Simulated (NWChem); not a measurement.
**doublet [Br2]+: levels of theory compared**

Aim: a comparison of 5 runs (UB3LYP/6-31G*, U-r2SCAN/aug-cc-pVTZ, UB3LYP/aug-cc-pVTZ, UPBE0/aug-cc-pVTZ) of doublet [Br2]+. 

Program for the calculation: NWChem 7.3.0.

2 further runs of the same task are left out: 1 that didn't finish, 1 set aside as unsound or not needed. Runs told in other sessions of the task aren't counted.

**Experimental background.**

Measured properties of the free Br₂ molecule

All values concern gaseous Br₂, and all except those from [15] are compiled in reference works. The equilibrium bond length of the ground state, from molecular spectroscopy, is 228.10 pm [2]. The rotational constants are Bₑ = 0.082107 cm⁻¹ and B₀ = 0.081948 cm⁻¹ [6]. For ⁷⁹Br₂ the harmonic wavenumber ωₑ is 325.321 cm⁻¹ from molecular spectroscopy [2] and 325.26 ± 0.1 cm⁻¹ from resonance Raman scattering of the gas [7]. Another compiled harmonic value is 323.2 cm⁻¹ [8]. The isotopologue matters at this level, since ωₑ of ⁷⁹Br⁸¹Br lies about 2 cm⁻¹ below that of ⁷⁹Br₂.

The spectroscopic dissociation energy D₀ is 1.9707 eV [2]. Spin-orbit coupling stabilises the separated atoms more than the molecule and lowers this energy by roughly 0.3 eV, which is decisive for a calculation that omits it; zero-point motion takes off a further 0.02 eV. At 298 K the bond dissociation energy is given as 46.1 kcal/mol [1] and 193 kJ/mol [3], which agree after conversion.

The formation enthalpy of the gas is 30.91 kJ/mol at 298 K, relative to liquid bromine [4], and 10.922 ± 0.03 kcal/mol at 0 K [5], where the stable element is solid. Both therefore include the cohesion of a condensed phase.

The first ionisation potential is 10.52 eV [12], and the average dipole polarizability is 7.02 × 10⁻²⁴ cm³ [11].

Two Rydberg states were reached from the ground state by (2+1) REMPI in a supersonic jet in helium, at a rotational temperature of about 25 K. The v = 1 level of [²Π₁/₂]c 5d; 0g⁺ was excited at a two-photon energy of about 81405 cm⁻¹ [15]. For the v = 2 level of [²Π₃/₂]c 6d; 0g⁺ the one-photon energy was 40666.5 cm⁻¹ [15], and the transition takes two such photons. These are energies of single vibronic levels, not vertical excitation energies.

Two other bond lengths are 2.284 Å [10] and an average length of 2.286 Å [9]; the equilibrium length above is the one to compare with a calculated energy minimum.

The electron affinity is less certain. It is given as 2.6 eV [14] and 2.53 eV [13], the latter an older value that later measurements place slightly lower.

An absorption maximum of 483 nm is given for ⁷⁹Br₂ [7]. It belongs to the ³Π(0u⁺) component and is not the maximum of the visible band as a whole, which lies near 415 nm.

Sources

[1] a printed reference work, on bond dissociation energies of gaseous molecules
[2] a printed reference work, on vibration-rotation spectra and constants of diatomic molecules
[3] a printed reference work, on chemical bond energies of small molecules
[4] a printed reference work, on standard thermodynamic data and third law
[5] a printed reference work, on enthalpies of formation of small gas molecules
[6] a printed reference work, on rotational constants and moments of inertia of molecules
[7] a printed reference work, on resonance Raman spectroscopy of diatomic species
[8] a printed reference work, on vibrational spectra and constants of diatomic molecules
[9] a printed reference work, on bond lengths and bond energies of small molecules
[10] a printed reference work, on preparation and properties of halogen fluorides
[11] a printed reference work, on average electric dipole polarizabilities of molecules
[12] a printed reference work, on ionic radii, ionisation potentials and electron affinities
[13] a printed reference work, on electron affinities and ionization energies of molecules
[14] a printed reference work, on molecular dipole moments, polarizabilities and electron affinities
[15] "Predissociation Dynamics of Br2 in the [2Π1/2]c5d; 0g+ and [2Π3/2]c6d; 0g+ Rydberg States by Velocity Map Imaging Study" (2022, doi:10.1021/acsomega.2c02921)

The runs below aren't set against these values.

## (1) The structure to begin with

[Br2]+ has 2 atoms, charge +1, and is taken as a doublet. SMILES of the parent species: `BrBr`. Geometry: relaxed at PBE0-D4/def2-TZVP. That shape belongs to the parent species and isn't relaxed for this state.

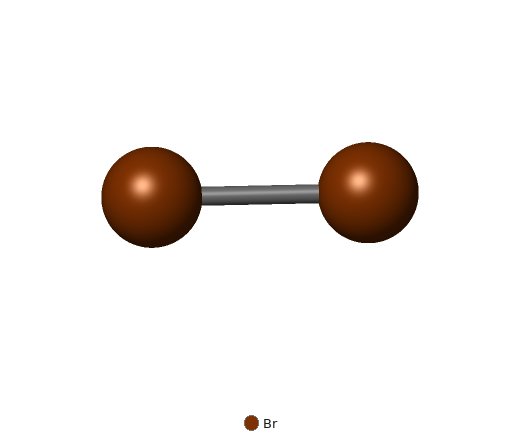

The structure, seen from a chosen angle (bromine brown).

## (2) A single-point energy at UB3LYP/6-31G(d) (spherical functions) (run 1)

br2.nw

```
echo
start br2
title "Br2 B3LYP"
memory 2200 mb
charge 1

geometry units angstroms noautosym nocenter noautoz
Br     0.972980    -0.325390     0.498520
Br    -0.972980     0.325390    -0.498520
end

basis spherical bse
Br library 6-31G*
end

dft
xc b3lyp
mult 2
grid xfine
convergence energy 1e-08
iterations 100
mulliken
end

task dft energy
```

Command:

```sh
$ nwchem br2.nw > br2.out
```

The log of the run:

```text
[...]
          Wavefunction type:  spin polarized.
          No. of atoms     :     2
          No. of electrons :    69
[...]
          Charge           :     1
          Spin multiplicity:     2
[...]
          AO basis - number of functions:    64
[...]
              XC Information
              --------------
                         B3LYP Method XC Potential
                     Hartree-Fock (Exact) Exchange  0.200
                        Slater Exchange Functional  0.800 local
                    Becke 1988 Exchange Functional  0.720 non-local
              Lee-Yang-Parr Correlation Functional  0.810
                  VWN I RPA Correlation Functional  0.190 local
[...]
 d= 0,ls=0.0,diis     1  -5147.1303884004 -5.43D+03  8.98D-03  1.94D+00     2.3
[...]
 d= 0,ls=0.0,diis     7  -5147.3479121148 -8.35D-09  1.77D-07  2.50D-11    11.0
[...]
         Total DFT energy =    -5147.347912114825
      One electron energy =    -7707.909357294612
           Coulomb energy =     2458.730355697366
    Exchange-Corr. energy =     -182.322687945069
 Nuclear repulsion energy =      284.153777427490
[...]
      Total Density - Mulliken Population Analysis
     ---------------------------------------------
    Atom       Charge   Shell Charges
 -----------   ------   -------------------------------------------------------
    1 Br  35    34.50   2.00  2.00  6.00  2.00  5.98  1.74  3.60  0.24  0.90  6.95  2.92  0.18
    2 Br  35    34.50   2.00  2.00  6.00  2.00  5.98  1.74  3.60  0.24  0.90  6.95  2.92  0.18
[...]
      <S2> =      0.7519 (Exact =     0.7500)
[...]
```

Wall time 12 s (1 thread of Intel Xeon at 2.60GHz (Ice Lake), shared host); peak memory 0.12 GiB.

## (3) A single-point energy at UB3LYP/6-31G(d) (Cartesian functions) (run 2)

run.py

```python
from ase import Atoms
from ase.calculators.nwchem import NWChem

atoms = Atoms(['Br', 'Br'], positions=[
    [0.972980, -0.325390, 0.498520],
    [-0.972980, 0.325390, -0.498520],
])

calc = NWChem(
    label='br2',
    theory='dft',
    memory='2200 mb',
    basis='6-31G*',
    charge=1,
    dft={'xc': 'b3lyp', 'mult': '2', 'grid': 'xfine', 'convergence': 'energy 1e-08', 'iterations': '100', 'mulliken': None},
    task='energy',
)
atoms.calc = calc

print(f"energy = {atoms.get_potential_energy():.6f} eV")
```

Command:

```sh
$ export ASE_NWCHEM_COMMAND="nwchem PREFIX.nwi > PREFIX.nwo"
$ python run.py
```

The log of the run:

```text
energy = -140066.954180 eV
```

The calculator wrote br2.nwi:

```
title "br2"

permanent_dir br2

scratch_dir br2

start br2

geometry units angstrom nocenter noautosym noautoz
  Br 9.7297999999999996e-01 -3.2539000000000001e-01 4.9852000000000002e-01
  Br -9.7297999999999996e-01 3.2539000000000001e-01 -4.9852000000000002e-01
end

charge 1

memory 2200 mb

basis noprint
   * library 6-31G*
end

dft
  xc b3lyp
  mult 2
  grid xfine
  convergence energy 1e-08
  iterations 100
  mulliken
end

task dft energy
```

br2.nwo:

```text
Northwest Computational Chemistry Package (NWChem) 7.3.0
             --------------------------------------------------------

           Job information
           ---------------

    nwchem branch   = 7.3.0
    use scalapack   = T
    input           = br2.nwi
    prefix          = br2.
    data base       = br2/br2.db
    status          = startup
    nproc           =        1

           Memory information
           ------------------

    heap     =     72089596 doubles =      550.0 Mbytes
    stack    =     72089601 doubles =      550.0 Mbytes
    global   =    144179200 doubles =     1100.0 Mbytes (distinct from heap & stack)
    total    =    288358397 doubles =     2200.0 Mbytes
    verify   = yes
    hardfail = no

           Directory information
           ---------------------

  0 permanent = br2
  0 scratch   = br2

                                NWChem Input Module
                                -------------------

                                        br2
                                        ---

[... 20 lines left out ...]
            Nuclear Dipole moment (a.u.)
[... 37 lines left out ...]
  convergence criterion.
[... 16 lines left out ...]
          Convergence on density requested:  1.00D-05
[... 21 lines left out ...]
          Spatial weights used:  Erf1
[... 3 lines left out ...]
          Convergence aids based upon iterative change in
[... 93 lines left out ...]
         Total DFT energy =    -5147.365667261581
[... 1 line left out ...]
           Coulomb energy =     2458.520066031805
[... 1 line left out ...]
 Nuclear repulsion energy =      284.153777427490
[... 517 lines left out ...]
                     DFT Final Beta Molecular Orbital Analysis
[... 572 lines left out ...]
   alpha     61     62     63     64     65     66     67     68     69     70
    beta     61     63     62     64     65     66     67     68     69     70
 overlap   0.995  1.000  1.000  1.000  1.000  1.000  1.000  1.000  1.000  1.000

     --------------------------
     Expectation value of S2:
     --------------------------
      <S2> =      0.7519 (Exact =     0.7500)

 center of mass
 --------------
 x =   0.00000000 y =   0.00000000 z =   0.00000000

 moments of inertia (a.u.)
 ------------------
         202.282758892751         180.705860634739        -276.853885010694
         180.705860634739         682.195995625755          92.587191559569
        -276.853885010694          92.587191559569         600.778783798591

     Multipole analysis of the density
     ---------------------------------

     L   x y z        total         alpha         beta         nuclear
     -   - - -        -----         -----         ----         -------
     0   0 0 0      1.000000    -35.000000    -34.000000     70.000000

     1   1 0 0      0.000056      0.000015      0.000041      0.000000
[... 8 lines of this table left out ...]
     2   0 0 2    -21.863351    -43.649161    -40.338401     62.124211

 Task  times  cpu:       12.8s     wall:       12.8s
 Total times  cpu:       12.9s     wall:       12.9s
```

It took 14 s on 1 thread of Intel Xeon at 2.60GHz (Ice Lake), shared host; peak memory 0.11 GiB.

Runs 3 to 4 aren't shown in full; the table further down has their settings and results.

## (4) A single-point energy at UPBE0/aug-cc-pVTZ (run 5)

br2.nw

```
start br2
title "Br2 PBE0"
memory 2200 mb
charge 1
geometry noautosym nocenter noautoz
   Br       0.972980      -0.325390       0.498520
   Br      -0.972980       0.325390      -0.498520
end
basis spherical bse
   Br library aug-cc-pVTZ
end
dft
   xc pbe0
   mult 2
   grid fine
   convergence energy 1e-08
   maxiter 100
   mulliken
end
task dft energy
```

Command:

```sh
$ nwchem br2.nw > br2.out
```

The log of the run:

```text
[...]
          Wavefunction type:  spin polarized.
          No. of atoms     :     2
          No. of electrons :    69
[...]
          Charge           :     1
          Spin multiplicity:     2
[...]
          AO basis - number of functions:   118
[...]
              XC Information
              --------------
                         PBE0 Method XC Functional
                     Hartree-Fock (Exact) Exchange  0.250
          PerdewBurkeErnzerhof Exchange Functional  0.750
            Perdew 1991 LDA Correlation Functional  1.000 local
           PerdewBurkeErnz. Correlation Functional  1.000 non-local
[...]
 d= 0,ls=0.0,diis     1  -5147.2022201568 -5.43D+03  6.71D-03  1.76D+00    57.2
[...]
 d= 0,ls=0.0,diis     8  -5147.4125585933 -3.90D-10  7.43D-08  1.75D-10   296.2
[...]
         Total DFT energy =    -5147.412558593338
      One electron energy =    -7709.627727262618
           Coulomb energy =     2459.766226690062
    Exchange-Corr. energy =     -181.704835448273
 Nuclear repulsion energy =      284.153777427490
[...]
      Total Density - Mulliken Population Analysis
     ---------------------------------------------
    Atom       Charge   Shell Charges
 -----------   ------   -------------------------------------------------------
    1 Br  35    34.50   2.00  2.01  1.90  0.46  1.17  0.47  0.01  6.00  5.82  1.16  2.69  0.75 -0.02  9.65  0.36  0.06 -0.01  0.01  0.01
    2 Br  35    34.50   2.00  2.01  1.90  0.46  1.17  0.47  0.01  6.00  5.82  1.16  2.69  0.75 -0.02  9.65  0.36  0.06 -0.01  0.01  0.01
[...]
      <S2> =      0.7542 (Exact =     0.7500)
[...]
```

It took 4.9 min on 1 thread of Intel Xeon at 2.60GHz (Ice Lake), shared host; peak memory 0.13 GiB.

## (5) Overview of the runs

| run | level | Cartesian functions | integration grid | energy (Eh) | HOMO energy (eV) | LUMO energy (eV) | ⟨S²⟩ | wall time |
| --- | --- | --- | --- | --- | --- | --- | --- | --- |
| 1 | UB3LYP/6-31G* (spherical functions) | no | xfine | -5147.347912 | -14.93 | -13.36 | 0.752 | 12 s |
| 2 | UB3LYP/6-31G* (Cartesian functions) | yes | xfine | -5147.365667 | -14.92 | -13.35 | 0.752 | 14 s |
| 3 | U-r2SCAN/aug-cc-pVTZ | no | fine | -5147.977224 | -14.12 | -13.81 | 0.754 | 8 min |
| 4 | UB3LYP/aug-cc-pVTZ | no | fine | -5148.066436 | -14.89 | -13.24 | 0.753 | 5 min |
| 5 | UPBE0/aug-cc-pVTZ | no | fine | -5147.412559 | -15.16 | -13.02 | 0.754 | 4.9 min |

## (6) Results

```
                                 quantity           value
                      run 5: total energy  -5147.41256 Eh
run 5: HOMO energy (highest over α and β)       -15.16 eV
 run 5: LUMO energy (lowest over α and β)       -13.02 eV
                              run 5: ⟨S²⟩           0.754
```

**Reading.** Totals of different functionals can't be ranked against each other. All runs together took 18 min, the longest 8 min.
